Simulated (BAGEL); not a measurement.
# HF/STO-3G (density fitting with cc-pvqz-jkfit) run of BF3 (boron trifluoride)

Aim: the vertical ionisation energy of BF3 (boron trifluoride) at HF/STO-3G (density fitting with cc-pvqz-jkfit), from 2 runs. 

The calculation is run with BAGEL 1.2.2.

**What is known from experiment.**

Boron trifluoride is a planar molecule of $D_{3h}$ symmetry. A compiled B–F distance, obtained from electron diffraction and infrared data, is $1.313$ Å [8].

Compiled vibrational fundamentals for the isotopologue $^{10}$BF$_3$ are $888\ \mathrm{cm^{-1}}$ for $\nu_1$ ($A_1'$), $718\ \mathrm{cm^{-1}}$ for $\nu_2$ ($A_2''$), $1505\ \mathrm{cm^{-1}}$ for $\nu_3$ ($E'$) and $482\ \mathrm{cm^{-1}}$ for $\nu_4$ ($E'$) [6]. In absolute terms the boron mass matters most for $\nu_3$, which lies some $50\ \mathrm{cm^{-1}}$ lower in the more abundant $^{11}$BF$_3$, whereas $\nu_1$ leaves the boron atom at rest and is almost unaffected. Compared with a static calculation, vibrational averaging lengthens the bond by a few thousandths of an ångström, and anharmonicity places the fundamentals about 1–2 % below the harmonic wavenumbers.

The compiled enthalpy of formation of the gas from the elements is $-271.082\ \mathrm{kcal\,mol^{-1}}$ at 0 K [1] and $-1135.95 \pm 0.8\ \mathrm{kJ\,mol^{-1}}$ at 298.15 K [2]. The standard molar entropy of the gas at 298.15 K is given as $254.12\ \mathrm{J\,mol^{-1}\,K^{-1}}$ [5].

Compiled ionisation energies from ultraviolet photoelectron spectroscopy cover four bands. The first, assigned to $1a_2'$, has an adiabatic energy of $15.57 \pm 0.02$ eV and a vertical energy of $15.95 \pm 0.02$ eV [4]. In the same order, the values are $16.30 \pm 0.01$ and $16.67 \pm 0.01$ eV for $1e''$, $16.92 \pm 0.01$ and $17.14 \pm 0.01$ eV for $3e'$, and $18.98 \pm 0.01$ and $19.13 \pm 0.02$ eV for $1a_2''$ [4]. The assignment of the first three bands is disputed: another study gives them to $3e'$, $1a_2'$ and $1e''$, in that order [4]. The gap between adiabatic and vertical energies narrows from $0.38$ eV in the first band to $0.15$ eV in the last.

Vacuum-ultraviolet absorption was measured with synchrotron radiation on gas enriched in $^{10}$B, at pressures up to 101 kPa; the uncertainty of $\pm 0.25$ nm on each peak reflects the spectrometer resolution [3]. The absorption in this range is very weak. Peaks occur at $137.88$, $139.41$ and $140.76$ nm in one band, and at $154.56$, $157.37$ and $159.95$ nm in a second [3]. A third band has peaks at $193.97$, $195.59$, $197.04$, $198.62$, $200.16$, $201.70$ and $203.37$ nm, tentatively read as a vibrational series of a transition that changes the molecular symmetry [3]. Neighbouring peaks in this band are about $0.05$ eV apart; if the reading is right, they mark vibronic levels, and no single one gives the vertical excitation energy. At shorter wavelengths, earlier work quoted in the same paper found its longest-wavelength distinctive feature at 95 nm, with a peak cross section of 45 Mb [3].

The compiled average dipole polarizability of the ground state is $3.31 \times 10^{-24}\ \mathrm{cm^3}$ [7]. This is well above the usual electronic polarizability, about $2.4 \times 10^{-24}\ \mathrm{cm^3}$, and is unsuited to comparison with a purely electronic result.

Compiled nuclear magnetic resonance data give a $^{19}$F shift of $-131$ ppm relative to CFCl$_3$, a $^{11}$B shift of $10$ ppm relative to Et$_2$O·BF$_3$, and a one-bond $^{11}$B–$^{19}$F coupling of $15$ Hz [9].

Sources

[1] a printed reference work, on thermochemical data of barium, beryllium, bismuth, boron compounds
[2] a printed reference work, on standard thermochemical values of elements and compounds
[3] "High-resolution, vacuum-ultraviolet absorption spectrum of boron trifluoride" (2014, arXiv:1410.4737)
[4] a printed reference work, on ultraviolet photoelectron ionization energies of small molecules
[5] a printed reference work, on thermodynamic functions of common elements and compounds
[6] a printed reference work, on vibrational frequencies of planar XY3 molecules and ions
[7] a printed reference work, on average electric dipole polarizabilities of molecules
[8] a printed reference work, on gas-phase structures of small inorganic molecules
[9] a printed reference work, on NMR chemical shifts and coupling constants of heteronuclei

The runs below aren't set against these values.

## 1. The system as given

BF3 has 4 atoms, charge 0, and is taken as a singlet. As SMILES, `FB(F)F`. Geometry: relaxed at PBE0-D4/def2-TZVP.

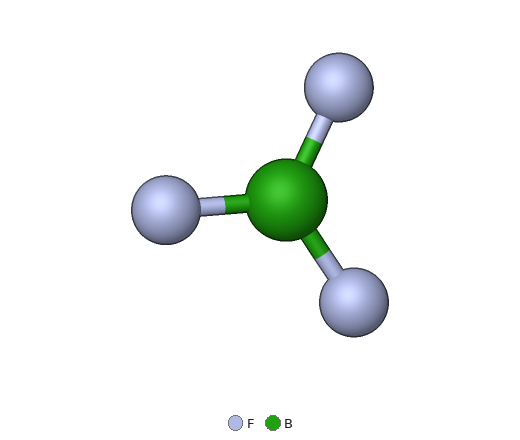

The structure, seen from a chosen angle (fluorine light blue, boron green).

## 2. The energy at HF/STO-3G (density fitting with cc-pvqz-jkfit)

File job.json:

```json
{ "bagel": [

{
  "title": "molecule",
  "basis": "sto-3g",
  "df_basis": "cc-pvqz-jkfit",
  "angstrom": true,
  "geometry": [
    { "atom": "F", "xyz": [       0.543870,       0.210740,       1.174280 ] },
    { "atom": "B", "xyz": [       0.000020,       0.000000,       0.000010 ] },
    { "atom": "F", "xyz": [      -0.265170,      -1.223510,      -0.389620 ] },
    { "atom": "F", "xyz": [      -0.278730,       1.012770,      -0.784660 ] }
  ]
},

{
  "title": "hf"
},

{
  "title": "print",
  "file": "orbitals.molden",
  "orbitals": true
}

]}
```

Run with:

```bash
BAGEL_NUM_THREADS=1 BAGEL job.json > job.out
```

Standard output:

```text
* using 1 threads per process

  ===============================================================
  ===============================================================

  *** Geometry ***

  { "atom" : "F", "xyz" : [      1.027765,      0.398241,      2.219068 ] },
  { "atom" : "B", "xyz" : [      0.000038,      0.000000,      0.000019 ] },
  { "atom" : "F", "xyz" : [     -0.501099,     -2.312099,     -0.736275 ] },
  { "atom" : "F", "xyz" : [     -0.526723,      1.913858,     -1.482793 ] },

  Number of auxiliary basis functions:      424

  Since a DF basis is specified, we compute 2- and 3-index integrals:
    o Being stored without compression. Storage requirement is 0.001 GB

  Number of basis functions:       20
  Number of electrons      :       32

    * METHOD: MOLECULE                             0.11

  *** RHF ***

  === Nuclear Repulsion ===
   111.1091462708

      * DIIS with orbital gradients will be used.

  === RHF iteration (sto-3g) ===
      0       -318.55841790          0.03008005           0.01
      1       -318.65868168          0.00574596           0.01
      2       -318.66190825          0.00077522           0.01
      3       -318.66202547          0.00007945           0.01
      4       -318.66202693          0.00001504           0.01
      5       -318.66202698          0.00000295           0.01
      6       -318.66202698          0.00000040           0.01
      7       -318.66202698          0.00000004           0.01
      8       -318.66202698          0.00000000           0.01
    * SCF iteration converged.

    * Permanent dipole moment:
           (   -0.000057,    -0.000002,    -0.000030) a.u.

    * METHOD: HF                                   0.10

    * METHOD: PRINT                                0.00

  ===============================================================
```

Run time: 0.34 s. Hardware: 1 thread of Arm Neoverse V1, shared host; peak memory 0.083 GiB.

## 3. The doublet cation

File input.json:

```json
{ "bagel" : [

{
  "title" : "molecule",
  "basis" : "sto-3g",
  "df_basis" : "cc-pvqz-jkfit",
  "angstrom" : true,
  "geometry" : [
    { "atom" : "F", "xyz" : [    0.543870,    0.210740,    1.174280 ] },
    { "atom" : "B", "xyz" : [    0.000020,    0.000000,    0.000010 ] },
    { "atom" : "F", "xyz" : [   -0.265170,   -1.223510,   -0.389620 ] },
    { "atom" : "F", "xyz" : [   -0.278730,    1.012770,   -0.784660 ] }
  ]
},
{ "title" : "uhf", "charge" : 1, "nopen" : 1 },
{ "title" : "print", "file" : "orbitals.molden", "orbitals" : true }

]}
```

Run with:

```bash
BAGEL_NUM_THREADS=1 BAGEL input.json > input.out
```

Standard output:

```text
* using 1 threads per process

  ===============================================================
  ===============================================================

  *** Geometry ***

  { "atom" : "F", "xyz" : [      1.027765,      0.398241,      2.219068 ] },
  { "atom" : "B", "xyz" : [      0.000038,      0.000000,      0.000019 ] },
  { "atom" : "F", "xyz" : [     -0.501099,     -2.312099,     -0.736275 ] },
  { "atom" : "F", "xyz" : [     -0.526723,      1.913858,     -1.482793 ] },

  Number of auxiliary basis functions:      424

  Since a DF basis is specified, we compute 2- and 3-index integrals:
    o Being stored without compression. Storage requirement is 0.001 GB

  Number of basis functions:       20
  Number of electrons      :       32

    * METHOD: MOLECULE                             0.11

  *** Open-shell HF ***

  === Nuclear Repulsion ===
   111.1091462708

      * DIIS with orbital gradients will be used.

  === UHF iteration (sto-3g) ===
      0       -318.12384134          0.04741459           0.02
      1       -318.19462561          0.00872769           0.02
      2       -318.19689727          0.00139367           0.02
      3       -318.19702934          0.00030790           0.02
      4       -318.19704726          0.00004175           0.02
      5       -318.19704962          0.00001982           0.02
      6       -318.19704978          0.00002681           0.02
      7       -318.19704957          0.00001195           0.02
      8       -318.19704961          0.00000386           0.02
      9       -318.19704969          0.00000074           0.02
     10       -318.19704970          0.00000023           0.01
     11       -318.19704971          0.00000009           0.01
     12       -318.19704971          0.00000004           0.02
     13       -318.19704971          0.00000004           0.02
     14       -318.19704971          0.00000003           0.02
     15       -318.19704971          0.00000002           0.02
     16       -318.19704971          0.00000003           0.02
     17       -318.19704971          0.00000003           0.02
     18       -318.19704971          0.00000002           0.02
     19       -318.19704971          0.00000002           0.02
     20       -318.19704971          0.00000002           0.02
     21       -318.19704971          0.00000001           0.02
     22       -318.19704971          0.00000002           0.02
     23       -318.19704971          0.00000001           0.02
     24       -318.19704971          0.00000001           0.02
     25       -318.19704971          0.00000001           0.02
    * SCF iteration converged.

    * S^2 (UHF) is 0.7630

    * Permanent dipole moment:
           (   -0.000078,    -0.000005,    -0.000061) a.u.

    * METHOD: UHF                                  0.43

    * METHOD: PRINT                                0.00

  ===============================================================
```

It took 0.66 s on 1 thread of Arm Neoverse V1, shared host; peak memory 0.083 GiB.

## 4. Results

At HF/STO-3G (density fitting with cc-pvqz-jkfit):

```
                                          quantity          value
                         singlet BF3: total energy  -318.66203 Eh
                        singlet BF3: dipole moment         0.00 D
                          singlet BF3: HOMO energy      -13.03 eV
                          singlet BF3: LUMO energy        9.29 eV
                        singlet BF3: HOMO–LUMO gap       22.31 eV
                      doublet cation: total energy  -318.19705 Eh
                              doublet cation: ⟨S²⟩          0.763
vertical ionisation energy (to the doublet cation)      12.653 eV
```

The vertical ionisation energy comes to 12.65 eV (1221 kJ/mol). −ε(HOMO) before ionisation, 13.03 eV, is 0.37 eV above this ionisation energy. In a minimal basis such a difference can be off by several eV, whatever the method.
